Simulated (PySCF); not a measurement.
**CISD/STO-3G run of HNO2 (nitrous acid)**

What is the vertical ionisation energy of HNO2 (nitrous acid) at CISD/STO-3G? Input form: a Python script.

The calculation is run with PySCF 2.14.0.

7 further runs of the same task are left out: 7 set aside as unsound or not needed.

**What is known from experiment.**

Nitrous acid has planar trans and cis conformers, which need separate calculations. For the ideal gas at 0 K, a reference work gives formation enthalpies from the elements of $-17.37 \pm 0.32$ kcal/mol (trans) and $-16.85 \pm 0.32$ kcal/mol (cis) [1]. Another compilation gives $-78.66$ and $-76.57$ kJ/mol, respectively, for the gas [2]; these fit room temperature rather than 0 K, since the thermal shift makes the formation enthalpy more negative by roughly 6 kJ/mol. Both place trans lower, by $0.52$ kcal/mol [1] and $2.09$ kJ/mol [2]. Zero-point energy makes the 0 K formation enthalpies less negative than static reaction energies, by roughly 5 kcal/mol. The total dipole moment of the gas-phase cis conformer is compiled as $1.423$ D [4].

Infrared spectra were taken at 11 K in solid argon, on material sublimed from electron-irradiated ice and redeposited with the argon; both conformers were identified by comparison with literature band positions [3]. The trans lines include the O–H stretch at $3568.4$ cm$^{-1}$, the N=O stretch at $1688.1$ cm$^{-1}$ and, as the lower member of a close pair, the N–O–H bend at $1263.8$ cm$^{-1}$ [3]. For cis, the N=O stretch lies at $1632.8$ cm$^{-1}$ and the N–O stretch at $850.2$ cm$^{-1}$ [3]. These are anharmonic fundamentals of a molecule held in a matrix. A harmonic calculation should place the O–H stretch higher, by roughly 200 cm$^{-1}$, mostly through anharmonicity, with a smaller contribution from the lowering of this mode by argon.

Sources

[1] a printed reference work, on enthalpies of formation of small gas molecules
[2] a printed reference work, on thermochemical data and chemical exergy of inorganic compounds
[3] "VIZSLA -- Versatile Ice Zigzag Sublimation Setup for Laboratory Astrochemistry" (2021, arXiv:2107.00445)
[4] a printed reference work, on electric dipole moments of small molecules

The runs below aren't set against these values.

## 1. The system as given

HNO2: 4 atoms, total charge 0, spin state singlet. SMILES: `O=NO`. The shape is that of a PBE0-D4/def2-TZVP optimisation.

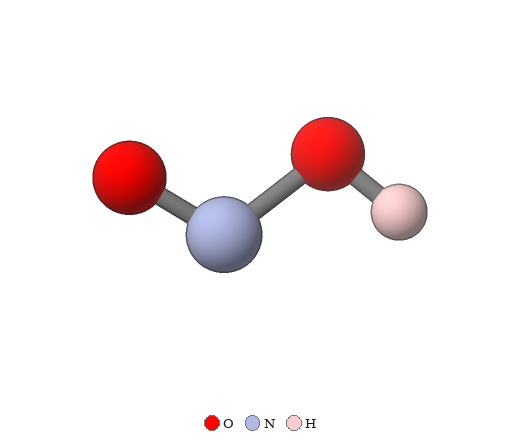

The structure, seen from a chosen angle (oxygen red, nitrogen light blue, hydrogen pink).

## 2. A single-point energy at CISD/STO-3G

calc.py

```python
# nitrous acid
from pyscf import gto, scf, ci

mol = gto.M(
    atom='''
O      0.781685     0.089252     2.716028
N      0.604996    -0.792551     0.713126
O     -0.685309     0.821388    -0.930974
H     -0.701353    -0.118089    -2.498180
''',
    verbose=3,
    max_memory=1860,
    spin=0,
    basis='sto-3g',
    unit='bohr',
)

calc0 = scf.RHF(mol)
calc0.conv_tol = 1e-10
calc0.kernel()
if not calc0.converged:
    calc0 = calc0.newton().run(calc0.mo_coeff, calc0.mo_occ)

cisd = ci.CISD(calc0, frozen=3)
cisd.kernel()
etot = cisd.e_tot
print(f'total energy: {etot:.8f} hartree')
```

On the command line:

```bash
$ OMP_NUM_THREADS=1 python calc.py
```

The log of the run:

```text
converged SCF energy = -201.905001894839
E(RCISD) = -202.0798748970421  E_corr = -0.1748730022028444
total energy: -202.07987490 hartree
```

Run time: 0.54 s. Hardware: 1 thread of Arm Neoverse V2, shared host; peak memory 0.1 GiB.

## 3. The doublet cation

input.py

```python
from pyscf import gto, scf, ci

mol = gto.M(
    atom='O 0.413650 0.047230 1.437260; N 0.320150 -0.419400 0.377370; O -0.362650 0.434660 -0.492650; H -0.371140 -0.062490 -1.321980',
    basis='sto-3g',
    spin=1,
    charge=1,
    verbose=4,
    max_memory=1860,
)

hf = scf.UHF(mol)
hf.conv_tol = 1e-10
hf.kernel()
if not hf.converged:
    hf = hf.newton().run(hf.mo_coeff, hf.mo_occ)

cisd = ci.CISD(hf, frozen=3)
cisd.kernel()
e_final = cisd.e_tot
print('E = %.10f Eh' % e_final)
```

On the command line:

```bash
$ OMP_NUM_THREADS=1 python input.py
```

The log of the run:

```text
PySCF version 2.14.0

[INPUT] num. atoms = 4
[INPUT] num. electrons = 23
[INPUT] charge = 1
[INPUT] spin (= nelec alpha-beta = 2S) = 1
[INPUT] symmetry False subgroup None
[INPUT] Mole.unit = angstrom
[INPUT] Symbol           X                Y                Z      unit          X                Y                Z       unit  Magmom
[INPUT]  1 O      0.413650000000   0.047230000000   1.437260000000 AA    0.781685211426   0.089251764863   2.716027769792 Bohr   0.0
[INPUT]  2 N      0.320150000000  -0.419400000000   0.377370000000 AA    0.604995818780  -0.792551136643   0.713125947627 Bohr   0.0
[INPUT]  3 O     -0.362650000000   0.434660000000  -0.492650000000 AA   -0.685309179074   0.821388357303  -0.930973575267 Bohr   0.0
[INPUT]  4 H     -0.371140000000  -0.062490000000  -1.321980000000 AA   -0.701352953871  -0.118088985524  -2.498180142153 Bohr   0.0

[... 112 lines left out ...]
converged SCF energy = -201.616181634888  <S^2> = 0.93112204  2S+1 = 2.1735888
[... 1 line left out ...]
******** <class 'pyscf.ci.ucisd.UCISD'> ********
CISD nocc = (np.int64(9), np.int64(8)), nmo = (13, 13)
frozen orbitals 3
max_cycle = 50
direct = 0
conv_tol = 1e-09
max_cycle = 50
max_space = 12
lindep = 0
nroots = 1
Init t2, MP2 energy = -0.157546432336875
UCISD converged
E(UCISD) = -201.8012828299478  E_corr = -0.1851011950596578
E = -201.8012828299 Eh
```

Run time: 0.62 s. Hardware: 1 thread of Arm Neoverse V2, shared host; peak memory 0.1 GiB.

## 4. Outcome

At CISD/STO-3G, 3 core orbitals frozen:

| quantity | value |
| --- | --- |
| singlet HNO2: total energy | -202.07987 Eh |
| singlet HNO2: dipole moment (Hartree–Fock density) | 1.62 D |
| singlet HNO2: HOMO energy (Hartree–Fock orbitals) | -9.06 eV |
| singlet HNO2: LUMO energy (Hartree–Fock orbitals) | 6.47 eV |
| singlet HNO2: HOMO–LUMO gap (Hartree–Fock orbitals) | 15.53 eV |
| singlet HNO2: correlation energy (3 core orbitals frozen) | -174.9 mEh |
| doublet cation: total energy | -201.80128 Eh |
| doublet cation: HOMO energy (Hartree–Fock orbitals) (highest over α and β) | -22.10 eV |
| doublet cation: LUMO energy (Hartree–Fock orbitals) (lowest over α and β) | -6.44 eV |
| doublet cation: correlation energy (3 core orbitals frozen) | -185.1 mEh |
| doublet cation: ⟨S²⟩ of the reference determinant | 0.931 |
| vertical ionisation energy (to the doublet cation) | 7.581 eV |

The vertical ionisation energy comes to 7.58 eV (731 kJ/mol). In a minimal basis such a difference can be off by several eV, whatever the method. ⟨S²⟩ (doublet cation) is 0.93 where a pure doublet has 0.75: the reference is spin-contaminated. Mulliken charges (doublet cation) of the mean-field density run from -0.03 on O3 to +0.38 on H4.
